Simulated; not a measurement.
# TiO2: a test of stability by relaxation and further scans

The task, for TiO2: relax the cell, break the symmetry and see whether a relaxation comes back and disturb the structure and relax it again.

Program: an electronic-structure code. Level of theory: DFT r2SCAN, scalar-relativistic, plane waves, PAW. These are calculated values, not measurements.

**The experiment to reproduce.**

**Q: What are the cell and the bond lengths?**

A: Anatase is tetragonal, space group I4₁/amd, with compiled cell edges a = 3.7842 Å and c = 9.5146 Å [6]. A compiled EXAFS result, taken at the Ti K edge, puts the six nearest oxygens at an average of 1.97 Å from titanium [7]; the shell in fact consists of four shorter and two slightly longer bonds. The handbook density of 3.84 g/cm³ [8] is a little over 1% below what this cell implies for stoichiometric TiO₂. The density therefore suits a rough check only.

**Q: Where does direct optical absorption set in?**

A: Ellipsometry at 20 K on an undoped single crystal shows a sharp peak at 3.79 eV for light polarized perpendicular to c, with an Urbach tail below it, and a broader feature at 4.61 eV [5]. For light polarized along c the peak is at 4.13 eV [5]. The 3.79 and 4.13 eV peaks stay in place in a crystal n-doped to 2 × 10¹⁹ cm⁻³ [5]. The source reports strongly bound excitons in anatase [5], so the 3.79 eV peak is not the direct quasiparticle gap, which lies higher by roughly 0.2 eV. The smallest gap is indirect and lies below the peak.

**Q: Where are the Raman lines?**

A: In a commercial powder with crystallites of about 200 nm, excited at 514.5 nm, the Eg modes are at 143.0 (at 298 K), 197.8 and 638.4 cm⁻¹, and the lower B1g mode is at 394.8 cm⁻¹, all at room temperature and within ±0.6 cm⁻¹ [2]. A single position, 516.1 cm⁻¹, is given for both A1g and the upper B1g mode [2], so it cannot test the splitting between them.

**Q: How do the infrared modes respond to strain?**

A: Single-crystal values quoted from earlier work put the two transverse Eu modes at 262.0 and 435 cm⁻¹, and the A2u mode at 367 cm⁻¹ [9]. Epitaxial films on (110) NdGaO₃, stretched in the plane and compressed along c, have lower Eu frequencies at room temperature. In a 20 nm film strained by 1.67% along a and 1.44% along b, the lower mode is at 242.7 or 244.6 cm⁻¹, depending on polarization, and the upper one at 425.8 or 424.9 cm⁻¹ [9]. In films of 80 and 100 nm, with strains of 0.8% or less, the lower mode lies between 252.8 and 257.3 cm⁻¹ [9]. The source regards the shifts in these two films as equal within error, and argues from the small Eu shifts that a dramatic softening of the A2u mode is unlikely [9].

**Q: What is its thermochemistry at room temperature?**

A: Compiled values give an enthalpy of formation from the elements of −224.6 kcal/mol at 298.15 K [1], a standard entropy of 49.9 J/(mol K) at 298 K [3] and a heat capacity Cp of 55.3 J/(mol K) at 298.15 K [4]. The enthalpy is too coarse a test for the energy difference between anatase and rutile, which is only a few kJ/mol.

Sources

[1] a printed reference work, on thermochemical properties of inorganic elements and compounds
[2] "Contactless Temperature Sensing at the Microscale Based on Titanium Dioxide Raman Thermometry" (2021, doi:10.3390/bios11040102)
[3] a printed reference work, on thermochemistry of titanium hydride, halides, oxides, carbide, nitride
[4] a printed reference work, on heat capacities of inorganic compounds
[5] "Strongly bound excitons in anatase TiO2 single crystals and nanoparticles" (2016, arXiv:1601.01244)
[6] a printed reference work, on octahedral connectivity and titanium dioxide polymorph structures
[7] a printed reference work, on structure of silica sonogels and aerogels
[8] a printed reference work, on physical properties and thermochemistry of common oxides
[9] "No clear evidence of ferroelectric order in tensile-strained anatase-TiO2 thin films grown on (110) NdGaO3 substrates" (2016, arXiv:1602.02571)

The values used for the comparison:

From a printed reference work, textbook, for a bulk crystal of TiO2: lattice constant a 3.7842 Å; lattice constant c 9.5146 Å.

The results are compared with them further down.

**1. The starting structure**

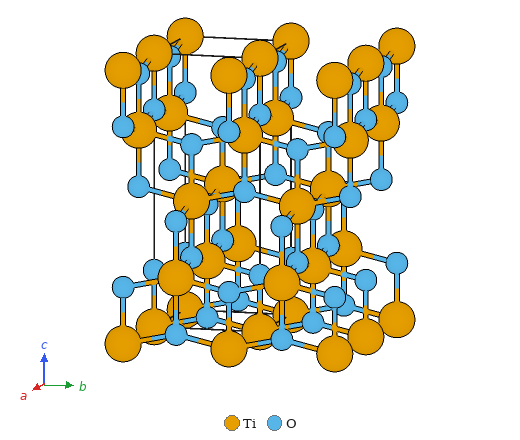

The starting structure, seen slightly off an axis (titanium amber, oxygen blue). 2×2×1 cells are drawn. Atoms on the faces are drawn again on the opposite ones. The cell drawn here is the conventional one.

As a file:

```cif
data_structure
_symmetry_space_group_name_H-M 'I4_1/amd:1'
_symmetry_Int_Tables_number 141
_cell_length_a 3.7850
_cell_length_b 3.7850
_cell_length_c 9.5140
_cell_angle_alpha 90.000
_cell_angle_beta 90.000
_cell_angle_gamma 90.000
_cell_volume 136.30
loop_
_atom_site_label
_atom_site_type_symbol
_atom_site_symmetry_multiplicity
_atom_site_Wyckoff_symbol
_atom_site_fract_x
_atom_site_fract_y
_atom_site_fract_z
_atom_site_occupancy
Ti1 Ti 4 a 0.00000 0.00000 0.00000 1
O1 O 8 e 0.00000 0.00000 0.20660 1
```

Source of the structure: the Crystallography Open Database.

**2. A first look at the start**

input.yaml reads:

```yaml
crystal:
  lattice:
    - [-1.8925, 1.8925, 4.757]
    - [1.8925, -1.8925, 4.757]
    - [1.8925, 1.8925, -4.757]
  atoms:
    - { symbol: Ti, position: [0.0, 0.0, 0.0], spin: 1.0 }
    - { symbol: Ti, position: [0.75, 0.25, 0.5], spin: 1.0 }
    - { symbol: O, position: [0.2066, 0.2066, 0.0] }
    - { symbol: O, position: [0.9566, 0.4566, 0.5] }
    - { symbol: O, position: [0.5434, 0.0434, 0.5] }
    - { symbol: O, position: [0.7934, 0.7934, 0.0] }
basis:
  ecutwfc: 500
kpoints:
  mp_grid: { grid: [6, 6, 6] }
hamiltonian:
  xc: r2scan
scf:
  occupations: { method: gaussian, width: 0.1 }
  lower_state_search: "off"
output:
  forces: true
  stress: true
  eigenvalues: true
  populations: true
magnetization:
  spin_polarized: true
```

On the command line:

```sh
$ dft run input.yaml --threads 1 --pin off --max-ram 2560MiB --backend cpu --events-out ev --progress --plain --runs-dir out
```

What it wrote, shortened:

```text
[...]
this state was not tested for a lower state beside it, because the mixer in use, unlike msr1, does not test its closes by its own steps (another_mixer; see scf.mixing.algorithm and scf.lower_state_search)
SCF converged after 17 iterations
Magnetization: 0.0000 μB (24.0000 up, 24.0000 down)
Absolute magnetization: 0.0000 μB (∫|ρ↑−ρ↓|, with the PAW one-centre terms)
Spin contamination: 0.0000 ħ² per cell (⟨S²⟩ above its minimum at these occupations)
[...]
  atom   4  O     -0.00000000    -0.00000000     0.25107832
  atom   5  O     -0.00000000     0.00000000    -0.25107832
  atom   6  O      0.00000000    -0.00000000    -0.25107832
[...]
--- Stress (GPa, compression-positive) ---
        0.101953      -0.000000       0.000000
       -0.000000       0.101953      -0.000000
        0.000000      -0.000000       3.736465
  P = ⅓ Tr σ = 1.3135 GPa (13.135 kbar)
--- Band table (eV; the first three rows and the last of 60) ---
[...]
--- Löwdin populations: 6 sites ---
  site symbol       q [e]    m [muB]
     0     Ti     10.5521    -0.0000
     1     Ti     10.5521    -0.0000
     2      O      6.6828     0.0000
     3      O      6.6828     0.0000
     4      O      6.6828     0.0000
     5      O      6.6828     0.0000
  spilling = 0.003429 (of n_electrons = 48.000000)
```

Wall time 39 s (1 thread of Intel Xeon Platinum 8259CL at 2.50GHz (Skylake/Cascade Lake), shared host); peak memory 0.63 GiB.

Site by site:

| atom | Löwdin electrons |
| --- | --- |
| Ti1 | 10.55 |
| Ti2 | 10.55 |
| O3 | 6.68 |
| O4 | 6.68 |
| O5 | 6.68 |
| O6 | 6.68 |

The Löwdin counts miss 0.16 of the 48 electrons, which the atomic orbitals do not span, so they are no charges.

The probe gives pressure 1.3 GPa, largest force 0.25 eV/Å, gap on this mesh 2.61 eV. The gap decides the next run's mesh: 8×8×8 points and a smearing of 0.02 eV.

[end of part 1 of 3]
